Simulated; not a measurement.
**Ga: a line through a two-coordinate scan**

How does the energy of Ga (Cmce, No. 64; 4 atoms in the cell) vary with normal strain along z, at engineering shear strain xz = −7.5 %?

Program: an electronic-structure code. Level of theory: DFT LDA, scalar-relativistic, plane waves, PAW. These are calculated values, not measurements.

1 further run of the same task is left out (set aside as unsound or not needed).

**Experimental background.**

The phase meant is orthorhombic α-Ga, space group $Cmce$, stable at ambient pressure up to melting near $30\,^\circ\mathrm{C}$. All values come from reference works and serve as general checks, not fine tests.

The density of the solid is given as $5.91\ \mathrm{g\,cm^{-3}}$ [9], and the specific gravity at $20\,^\circ\mathrm{C}$ as $5.91$ [10]. The compressibility, $20\times10^{-13}\ \mathrm{cm^2\,dyn^{-1}}$ [11], corresponds to a bulk modulus of $50$ GPa, somewhat below the usual value of about $57$ GPa.

The cohesive energy is $64.8\ \mathrm{kcal\,mol^{-1}}$ [6]. The atomization enthalpy at $298.15$ K, $273.6\ \mathrm{kJ\,mol^{-1}}$ [5], is higher by between $2$ and $3\ \mathrm{kJ\,mol^{-1}}$ and includes thermal terms. The enthalpy of fusion, $80.12\ \mathrm{kJ\,kg^{-1}}$ [8], tests a model of the liquid as much as one of the crystal.

The Debye temperature is $325$ K [3]. The electronic specific heat coefficient is $0.60$ [3] or, for the normal state, $0.596\ \mathrm{mJ\,mol^{-1}\,K^{-2}}$ [7], the same within rounding. The superconducting transition is put at $1.08$ K [2], $1.083$ K [3] and $1.091$ K [4]; other forms of gallium, such as β-Ga and amorphous films, have transitions several kelvin higher.

Nuclear quadrupole resonance at $4.2$ K gives a $^{69}\mathrm{Ga}$ frequency of $11.3122$ MHz [1], a coupling $e^2Qq$ of $22.5$ MHz [1] and an asymmetry parameter of $17.9\,\%$ [1]. For spin $3/2$ the frequency follows from the other two, so these are not three independent tests. A computed field gradient must first be converted with the nuclear quadrupole moment, and only its magnitude compared.

The Ga $3d$ binding energy from X-ray photoemission is $18.5$ eV [12], on an older energy calibration. It is an electron removal energy, which a Kohn–Sham eigenvalue does not strictly represent.

Relative to a static calculation, zero-point motion lowers the cohesive energy by roughly $3\ \mathrm{kJ\,mol^{-1}}$, thermal expansion lowers the room-temperature density by roughly $1\,\%$, and electron–phonon coupling raises the electronic specific heat above its band value.

Sources

[1] a printed reference work, on nuclear quadrupole resonance data for metal compounds
[2] a printed reference work, on disorder dependence of superconducting transition temperatures
[3] a printed reference work, on magnetic transitions and superconducting properties of elements
[4] a printed reference work, on superconducting critical temperatures of elements and compounds
[5] a printed reference work, on atomization energies and heats of formation in teaching
[6] a printed reference work, on crystal bonding, cohesive energies and elasticity of elements
[7] a printed reference work, on thermodynamics and critical parameters of elemental superconductors
[8] a printed reference work, on heat storage materials for electronics cooling
[9] a printed reference work, on physical properties of inorganic compounds, iron to mercury
[10] a printed reference work, on cast iron grades and physical properties of metals
[11] a printed reference work, on pseudopotential theory of cohesion in simple metals
[12] a printed reference work, on photoelectron spectroscopy chemical shifts of metals and oxides

This is context; the session makes no direct comparison.

### 1 The system as given

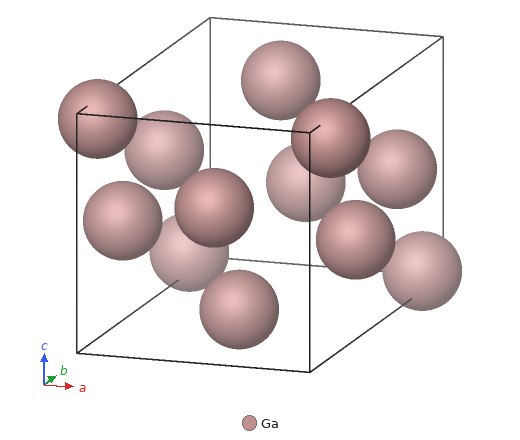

Start, viewed slightly off an axis; gallium pink. The cell drawn here is the conventional one.

Structure file:

```xyz
4
Lattice="2.2086 -3.7455 0.0000 2.2086 3.7455 0.0000 0.0000 0.0000 4.4391" Properties=species:S:1:pos:R:3 pbc="T T T"
Ga    2.2086    2.5768    0.3751
Ga    2.2086   -1.1687    1.8444
Ga    2.2086   -2.5768    4.0640
Ga    2.2086    1.1687    2.5947
```

It is the result of an earlier relaxation at this level (volume 18.36 Å³/atom; gap on the mesh: none (metal)).

### 2 What is varied

The energy is mapped over two homogeneous strains (x along [1 0 0], y along [0 1 0], z along [0 0 1] of the conventional cell).

First coordinate, engineering shear strain xz: 9 values from −30.0 %. Second coordinate, normal strain along z: 9 values from −15.00 %.

Nothing else is relaxed (fractional coordinates fixed). Energies count from the relaxed crystal. Points are written as (first, second).

### 3 Point (−7.5 %, −15.00 %)

input.yaml

```yaml
crystal:
  lattice:
    - [2.2085777266, -3.7454996903, -0.0828216647]
    - [2.2085777266, 3.7454996903, -0.0828216647]
    - [-0.1664652323, 0.0, 3.7732119326]
  atoms:
    - { symbol: Ga, position: [0.1560190462, 0.8439809538, 0.0845038705] }
    - { symbol: Ga, position: [0.6560190462, 0.3439809538, 0.4154961295] }
    - { symbol: Ga, position: [0.8439809538, 0.1560190462, 0.9154961295] }
    - { symbol: Ga, position: [0.3439809538, 0.6560190462, 0.5845038705] }
basis:
  ecutwfc: 420
kpoints:
  mp_grid: { grid: [10, 10, 10] }
hamiltonian:
  xc: lda
  pseudopotentials: { kind: paw }
scf:
  occupations: { method: gaussian, width: 0.15 }
output:
  forces: true
  stress: true
  eigenvalues: true
```

Started as:

```
$ dft run input.yaml --threads 4 --pin off --max-ram 8192MiB --backend cpu --events-out ev --progress --plain --runs-dir out
```

The log of the run (excerpt; [...] marks lines left out):

```text
Warning: RAYON_NUM_THREADS=4 ignored (pool sized by the plan → 4); use --threads N
[...]
Pseudopotentials: kind: paw
Pseudopotential: Ga, paw, valence charge 13, recommended cutoff 420 eV (normal), Ga.paw
Functional definition: SPW92
[...]
Crystal: 4 atoms, lattice volume = 62.322 Å³
Basis set: ecut = 420 eV, 1219 PW (Γ)
Bands: 32, of which v1, the nominal top of the filled ones, is band 26 counted from 1 (25 counted from 0)
Symmetry: 4 space group operations
Space group: C2/c (ITA 15), of the structure as read, at distance tolerance 4.0e-5 Å
k-points: 282 of 1000
[...]
SCF iter   1: F=—  HF=-14826.949157 eV  |F-HF|=—  |Δ(HF+E_count)|=         —  Δρ=5.98e-3  dr2=8.84e-3  ethr=1.77e-3  ⟨swp⟩=5.3  Hψ=33247  notcnv=0  defer=1
[...]
SCF iter   7: F=-14826.944723 eV  HF=-14826.944723 eV  |F-HF|=6.15e-10  |Δ(HF+E_count)|=   2.65e-8  Δρ=3.69e-6  dr2=6.20e-9  ethr=1.92e-10  ⟨swp⟩=7.1  Hψ=38543  notcnv=0
[...]
SCF converged after 7 iterations
Free energy (F): -14826.944723 eV
[...]
E sigma→0 (E₀):  -14826.937984 eV
Entropy (-TS):   -0.013479 eV (-3.370 meV/atom)
Fermi energy:    11.986224 eV
[...]
--- Forces (eV/Å), atoms counted from 1 ---
  atom   1  Ga    -0.36810691     1.26433117    -0.30442414
  atom   2  Ga     0.36810691     1.26433117     0.30442414
  atom   3  Ga     0.36810691    -1.26433117     0.30442414
  atom   4  Ga    -0.36810691    -1.26433117    -0.30442414
[...]
--- Stress (GPa, compression-positive) ---
       17.778507       0.000000       3.128553
        0.000000      10.318030       0.000000
        3.128553       0.000000      29.593535
  P = ⅓ Tr σ = 19.2300 GPa (192.300 kbar)
--- Band table (eV; the first three rows and the last of 282) ---
[...]
```

It took 15 s on 4 threads of Arm Neoverse N1, shared host; peak memory 0.64 GiB.

Energy on the map's scale: 245 meV/atom.

### 4 Point (−7.5 %, −11.25 %)

input.yaml: that of step 3 with these lines changed.

```diff
@@ -4,3 +4,3 @@
     - [2.2085777266, 3.7454996903, -0.0828216647]
-    - [-0.1664652323, 0.0, 3.7732119326]
+    - [-0.1664652323, 0.0, 3.9396771649]
   atoms:
```

Started as:

```
$ dft run input.yaml --threads 4 --pin off --max-ram 8192MiB --backend cpu --events-out ev --progress --plain --runs-dir out
```

The log of the run (excerpt; [...] marks lines left out):

```text
[...]
SCF converged after 7 iterations
Free energy (F): -14827.376569 eV
[...]
E sigma→0 (E₀):  -14827.369977 eV
Entropy (-TS):   -0.013182 eV (-3.296 meV/atom)
Fermi energy:    11.265161 eV
[...]
--- Forces (eV/Å), atoms counted from 1 ---
  atom   1  Ga    -0.26443181     0.75187659    -0.19727984
  atom   2  Ga     0.26443181     0.75187659     0.19727984
  atom   3  Ga     0.26443181    -0.75187659     0.19727984
  atom   4  Ga    -0.26443181    -0.75187659    -0.19727984
[...]
--- Stress (GPa, compression-positive) ---
       11.634161       0.000000       4.214450
        0.000000       5.550221      -0.000000
        4.214450      -0.000000      20.604474
  P = ⅓ Tr σ = 12.5963 GPa (125.963 kbar)
--- Band table (eV; the first three rows and the last of 282) ---
[...]
```

It took 15 s on 4 threads of Arm Neoverse N1, shared host; peak memory 0.65 GiB.

Energy on the map's scale: 137 meV/atom.

### 5 Changing settings: symmetry.detect false, ecutwfc left out

input.yaml: that of step 4 with these lines changed.

```diff
@@ -10,4 +10,3 @@
     - { symbol: Ga, position: [0.3439809538, 0.6560190462, 0.5845038705] }
-basis:
-  ecutwfc: 420
+  symmetry: { detect: false }
 kpoints:
@@ -21,3 +20,3 @@
   forces: true
+  eigenvalues: true
   stress: true
-  eigenvalues: true
```

Started as:

```
$ dft run input.yaml --threads 4 --pin off --max-ram 8192MiB --backend cpu --events-out ev --progress --plain --runs-dir out
```

The log of the run (excerpt; [...] marks lines left out):

```text
Warning: RAYON_NUM_THREADS=4 ignored (pool sized by the plan → 4); use --threads N
[...]
[... 3 set-up lines as earlier in the session ...]
[...]
Crystal: 4 atoms, lattice volume = 65.077 Å³
Basis set: ecut = 420 eV, 1277 PW (Γ)
Bands: 32, of which v1, the nominal top of the filled ones, is band 26 counted from 1 (25 counted from 0)
Symmetry: 1 space group operations
k-points: 504 of 1000 (time reversal used)
[...]
SCF iter   1: F=—  HF=-14827.380848 eV  |F-HF|=—  |Δ(HF+E_count)|=         —  Δρ=5.95e-3  dr2=8.91e-3  ethr=1.77e-3  ⟨swp⟩=5.2  Hψ=58854  notcnv=0
[...]
SCF iter   7: F=-14827.376569 eV  HF=-14827.376569 eV  |F-HF|=6.13e-9  |Δ(HF+E_count)|=   5.33e-8  Δρ=4.36e-6  dr2=9.54e-9  ethr=1.92e-10  ⟨swp⟩=7.1  Hψ=68690  notcnv=0
[...]
SCF converged after 7 iterations
Free energy (F): -14827.376569 eV
[...]
E sigma→0 (E₀):  -14827.369977 eV
Entropy (-TS):   -0.013182 eV (-3.296 meV/atom)
Fermi energy:    11.265161 eV
[...]
--- Forces (eV/Å), atoms counted from 1 ---
  atom   1  Ga    -0.26443214     0.75187389    -0.19727894
  atom   2  Ga     0.26443157     0.75187911     0.19728093
  atom   3  Ga     0.26443116    -0.75187705     0.19727840
  atom   4  Ga    -0.26443228    -0.75187662    -0.19728115
[...]
--- Stress (GPa, compression-positive) ---
       11.634161       0.000001       4.214450
        0.000001       5.550220       0.000006
        4.214450       0.000006      20.604473
  P = ⅓ Tr σ = 12.5963 GPa (125.963 kbar)
--- Band table (eV; the first three rows and the last of 504) ---
[...]
```

Run time: 43 s. Hardware: 4 threads of Arm Neoverse N1, shared host; peak memory 0.95 GiB.

| run | ending | energy change | pressure (GPa) | gap (eV) | force (eV/Å) | cycles | time |
| --- | --- | --- | --- | --- | --- | --- | --- |
| step 4 | converged | 0 | 12.6 | 0.00 | 0.82 | 7 | 15 s |
| variant | converged | 0.0 meV/atom | 12.6 | 0.00 | 0.82 | 7 | 43 s |

Energy and cycle count are those of the reference, so the change (use of symmetry) left the result and the number of cycles as they were. Cost: 43 s against 15 s.

### 6 Grid point (−7.5 %, −7.50 %)

input.yaml: that of step 4 with these lines changed.

```diff
@@ -4,3 +4,3 @@
     - [2.2085777266, 3.7454996903, -0.0828216647]
-    - [-0.1664652323, 0.0, 3.9396771649]
+    - [-0.1664652323, 0.0, 4.1061423973]
   atoms:
@@ -23 +23,5 @@
   eigenvalues: true
+  write_density: true
+  write_potential: true
+  elf: true
+  volumetric_format: npy
```

Started as:

```
$ dft run input.yaml --threads 4 --pin off --max-ram 8192MiB --backend cpu --events-out ev --progress --plain --runs-dir out
```

The log of the run (excerpt; [...] marks lines left out):

```text
[...]
SCF converged after 7 iterations
Free energy (F): -14827.661309 eV
[...]
E sigma→0 (E₀):  -14827.656645 eV
Entropy (-TS):   -0.009328 eV (-2.332 meV/atom)
Fermi energy:    10.615269 eV
[...]
--- Forces (eV/Å), atoms counted from 1 ---
  atom   1  Ga    -0.19086519     0.40417447    -0.12413615
  atom   2  Ga     0.19086519     0.40417447     0.12413615
  atom   3  Ga     0.19086519    -0.40417447     0.12413615
  atom   4  Ga    -0.19086519    -0.40417447    -0.12413615
[...]
--- Stress (GPa, compression-positive) ---
        7.265443       0.000000       4.475334
        0.000000       2.649898       0.000000
        4.475334       0.000000      12.344414
  P = ⅓ Tr σ = 7.4199 GPa (74.199 kbar)
--- Band table (eV; the first three rows and the last of 282) ---
[...]
```

Run time: 20 s. Hardware: 4 threads of Arm Neoverse N1, shared host; peak memory 0.68 GiB.

The maps below are laid out on this run's own conventional cell (a, b, c = 4.420, 7.491, 4.110 Å).

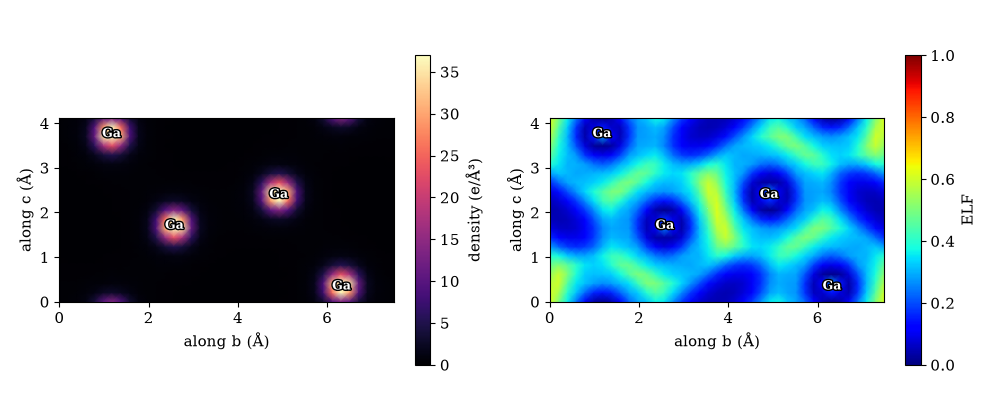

Density (left) and ELF (right) in a lattice plane of the grid's cell (edges 7.49 and 4.11 Å, at 0.000 of the third edge), which holds Ga. Only atoms in the plane are labelled; the density scale stops at 36.99 e/Å³. Both are smooth fields of the valence electrons: close to the nuclei they are not physical.

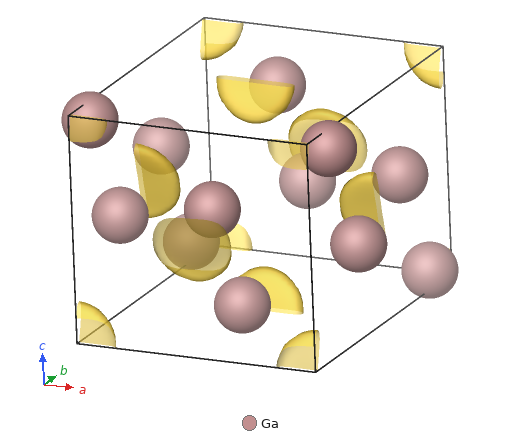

Surface of ELF = 0.56, drawn in one cell.

Outside the cores ELF peaks at 0.62 on the Ga–Ga line, 1.3 Å from Ga.

On the map this point reads 66 meV/atom.

### 7 Grid point (−7.5 %, −3.75 %)

input.yaml: that of step 6 with these lines changed.

```diff
@@ -4,3 +4,3 @@
     - [2.2085777266, 3.7454996903, -0.0828216647]
-    - [-0.1664652323, 0.0, 4.1061423973]
+    - [-0.1664652323, 0.0, 4.2726076296]
   atoms:
@@ -23,5 +23 @@
   eigenvalues: true
-  write_density: true
-  write_potential: true
-  elf: true
-  volumetric_format: npy
```

Started as:

```
$ dft run input.yaml --threads 4 --pin off --max-ram 8192MiB --backend cpu --events-out ev --progress --plain --runs-dir out
```

The log of the run (excerpt; [...] marks lines left out):

```text
Warning: RAYON_NUM_THREADS=4 ignored (pool sized by the plan → 4); use --threads N
[...]
[... 3 set-up lines as earlier in the session ...]
[...]
Crystal: 4 atoms, lattice volume = 70.585 Å³
Basis set: ecut = 420 eV, 1383 PW (Γ)
Bands: 32, of which v1, the nominal top of the filled ones, is band 26 counted from 1 (25 counted from 0)
[... 1 set-up line as earlier in the session ...]
Space group: C2/c (ITA 15), of the structure as read, at distance tolerance 4.1e-5 Å
k-points: 282 of 1000
[...]
SCF iter   1: F=—  HF=-14827.816543 eV  |F-HF|=—  |Δ(HF+E_count)|=         —  Δρ=5.96e-3  dr2=8.83e-3  ethr=1.77e-3  ⟨swp⟩=5.2  Hψ=32020  notcnv=0
[...]
SCF iter   7: F=-14827.812938 eV  HF=-14827.812938 eV  |F-HF|=3.11e-9  |Δ(HF+E_count)|=   2.28e-8  Δρ=3.83e-6  dr2=1.21e-8  ethr=1.92e-10  ⟨swp⟩=7.0  Hψ=38268  notcnv=0
[...]
SCF converged after 7 iterations
Free energy (F): -14827.812938 eV
[...]
E sigma→0 (E₀):  -14827.808273 eV
Entropy (-TS):   -0.009331 eV (-2.333 meV/atom)
Fermi energy:    10.065546 eV
[...]
--- Forces (eV/Å), atoms counted from 1 ---
  atom   1  Ga    -0.14420146     0.16885034    -0.07716722
  atom   2  Ga     0.14420146     0.16885034     0.07716722
  atom   3  Ga     0.14420146    -0.16885034     0.07716722
  atom   4  Ga    -0.14420146    -0.16885034    -0.07716722
[...]
--- Stress (GPa, compression-positive) ---
        4.110330       0.000000       3.961890
        0.000000       0.993487      -0.000000
        3.961890      -0.000000       5.438402
  P = ⅓ Tr σ = 3.5141 GPa (35.141 kbar)
--- Band table (eV; the first three rows and the last of 282) ---
[...]
```

Wall time 17 s (4 threads of Arm Neoverse N1, shared host); peak memory 0.68 GiB.

Energy on the map's scale: 28 meV/atom.

### 8 The run at (−7.5 %, 0.00 %)

input.yaml: that of step 7 with these lines changed.

```diff
@@ -4,3 +4,3 @@
     - [2.2085777266, 3.7454996903, -0.0828216647]
-    - [-0.1664652323, 0.0, 4.2726076296]
+    - [-0.1664652323, 0.0, 4.4390728619]
   atoms:
```

Started as:

```
$ dft run input.yaml --threads 4 --pin off --max-ram 8192MiB --backend cpu --events-out ev --progress --plain --runs-dir out
```

The log of the run (excerpt; [...] marks lines left out):

```text
Warning: RAYON_NUM_THREADS=4 ignored (pool sized by the plan → 4); use --threads N
[...]
[... 3 set-up lines as earlier in the session ...]
[...]
Crystal: 4 atoms, lattice volume = 73.339 Å³
Basis set: ecut = 420 eV, 1447 PW (Γ)
Bands: 32, of which v1, the nominal top of the filled ones, is band 26 counted from 1 (25 counted from 0)
[... 1 set-up line as earlier in the session ...]
Space group: C2/c (ITA 15), of the structure as read, at distance tolerance 4.2e-5 Å
k-points: 282 of 1000
[...]
SCF iter   1: F=—  HF=-14827.868234 eV  |F-HF|=—  |Δ(HF+E_count)|=         —  Δρ=5.92e-3  dr2=8.96e-3  ethr=1.77e-3  ⟨swp⟩=5.2  Hψ=32515  notcnv=0
[...]
SCF iter   7: F=-14827.864757 eV  HF=-14827.864757 eV  |F-HF|=4.82e-9  |Δ(HF+E_count)|=   1.04e-9  Δρ=3.78e-6  dr2=1.41e-8  ethr=1.92e-10  ⟨swp⟩=7.1  Hψ=38237  notcnv=0
[...]
SCF converged after 7 iterations
Free energy (F): -14827.864757 eV
[...]
E sigma→0 (E₀):  -14827.859789 eV
Entropy (-TS):   -0.009936 eV (-2.484 meV/atom)
Fermi energy:    9.546241 eV
[...]
--- Forces (eV/Å), atoms counted from 1 ---
  atom   1  Ga    -0.11176951    -0.00326894    -0.03820402
  atom   2  Ga     0.11176951    -0.00326894     0.03820402
  atom   3  Ga     0.11176951     0.00326894     0.03820402
  atom   4  Ga    -0.11176951     0.00326894    -0.03820402
[...]
--- Stress (GPa, compression-positive) ---
        1.165983       0.000000       3.485566
        0.000000      -0.097587      -0.000000
        3.485566      -0.000000       0.569975
  P = ⅓ Tr σ = 0.5461 GPa (5.461 kbar)
--- Band table (eV; the first three rows and the last of 282) ---
[...]
```

It took 17 s on 4 threads of Arm Neoverse N1, shared host; peak memory 0.7 GiB.

On the map this point reads 15 meV/atom.

### 9 Changing settings: occupations.method methfessel_paxton, occupations.width 0.1, ecutwfc left out

input.yaml: that of step 8 with these lines changed.

```diff
@@ -10,4 +10,2 @@
     - { symbol: Ga, position: [0.3439809538, 0.6560190462, 0.5845038705] }
-basis:
-  ecutwfc: 420
 kpoints:
@@ -18,6 +16,6 @@
 scf:
-  occupations: { method: gaussian, width: 0.15 }
+  occupations: { method: methfessel_paxton, width: 0.1 }
 output:
   forces: true
+  eigenvalues: true
   stress: true
-  eigenvalues: true
```

Started as:

```
$ dft run input.yaml --threads 4 --pin off --max-ram 8192MiB --backend cpu --events-out ev --progress --plain --runs-dir out
```

The log of the run (excerpt; [...] marks lines left out):

```text
Warning: RAYON_NUM_THREADS=4 ignored (pool sized by the plan → 4); use --threads N
[...]
[... 3 set-up lines as earlier in the session ...]
[...]
Crystal: 4 atoms, lattice volume = 73.339 Å³
Basis set: ecut = 420 eV, 1447 PW (Γ)
Bands: 32, of which v1, the nominal top of the filled ones, is band 26 counted from 1 (25 counted from 0)
[... 2 set-up lines as earlier in the session ...]
k-points: 282 of 1000
[...]
SCF iter   1: F=—  HF=-14827.863363 eV  |F-HF|=—  |Δ(HF+E_count)|=         —  Δρ=5.90e-3  dr2=8.92e-3  ethr=1.77e-3  ⟨swp⟩=5.6  Hψ=33253  notcnv=0  defer=1
[...]
SCF iter   7: F=-14827.859878 eV  HF=-14827.859878 eV  |F-HF|=4.83e-9  |Δ(HF+E_count)|=   1.20e-9  S|Δr|=    0.00e0  Δρ=3.77e-6  dr2=1.40e-8  ethr=1.92e-10  ⟨swp⟩=7.2  Hψ=37821  notcnv=0
[...]
SCF converged after 7 iterations
Stability not checked: this state was not tested for a lower state beside it, because cold or Methfessel-Paxton smearing, or corrected tetrahedra, fill the levels in a way that the test cannot read (fill_not_monotonic; see scf.lower_state_search)
Free energy (F): -14827.859878 eV
[...]
E sigma→0 (E₀):  -14827.859882 eV
Entropy (-TS):   0.000014 eV (0.004 meV/atom)
Fermi energy:    9.543500 eV
[...]
--- Forces (eV/Å), atoms counted from 1 ---
  atom   1  Ga    -0.10861161    -0.00721724    -0.03701241
  atom   2  Ga     0.10861161    -0.00721724     0.03701241
  atom   3  Ga     0.10861161     0.00721724     0.03701241
  atom   4  Ga    -0.10861161     0.00721724    -0.03701241
[...]
--- Stress (GPa, compression-positive) ---
        1.162164       0.000000       3.521455
        0.000000      -0.120358      -0.000000
        3.521455      -0.000000       0.503834
  P = ⅓ Tr σ = 0.5152 GPa (5.152 kbar)
--- Band table (eV; the first three rows and the last of 282) ---
[...]
```

Run time: 18 s. Hardware: 4 threads of Arm Neoverse N1, shared host; peak memory 0.69 GiB.

| run | ending | energy change | pressure (GPa) | gap (eV) | force (eV/Å) | cycles | time |
| --- | --- | --- | --- | --- | --- | --- | --- |
| step 8 | converged | 0 | 0.5 | 0.00 | 0.12 | 7 | 17 s |
| variant | converged | 0.0 meV/atom (σ→0) | 0.5 | 0.00 | 0.11 | 7 | 18 s |

Changing the smearing hardly moves the energy: 0.0 meV/atom.

### 10 Grid point (−7.5 %, 3.75 %)

input.yaml: that of step 8 with these lines changed.

```diff
@@ -4,3 +4,3 @@
     - [2.2085777266, 3.7454996903, -0.0828216647]
-    - [-0.1664652323, 0.0, 4.4390728619]
+    - [-0.1664652323, 0.0, 4.6055380942]
   atoms:
```

Started as:

```
$ dft run input.yaml --threads 4 --pin off --max-ram 8192MiB --backend cpu --events-out ev --progress --plain --runs-dir out
```

The log of the run (excerpt; [...] marks lines left out):

```text
[...]
SCF converged after 7 iterations
Free energy (F): -14827.845745 eV
[...]
E sigma→0 (E₀):  -14827.840484 eV
Entropy (-TS):   -0.010521 eV (-2.630 meV/atom)
Fermi energy:    9.078083 eV
[...]
--- Forces (eV/Å), atoms counted from 1 ---
  atom   1  Ga    -0.08711974    -0.10391320    -0.01593623
  atom   2  Ga     0.08711974    -0.10391320     0.01593623
  atom   3  Ga     0.08711974     0.10391320     0.01593623
  atom   4  Ga    -0.08711974     0.10391320    -0.01593623
[...]
--- Stress (GPa, compression-positive) ---
       -1.352264       0.000000       2.590717
        0.000000      -0.800663      -0.000000
        2.590717      -0.000000      -2.837343
  P = ⅓ Tr σ = -1.6634 GPa (-16.634 kbar)
--- Band table (eV; the first three rows and the last of 282) ---
[...]
```

It took 18 s on 4 threads of Arm Neoverse N1, shared host; peak memory 0.71 GiB.

On the map this point reads 20 meV/atom.

(Part 1 of 2 ends here.)
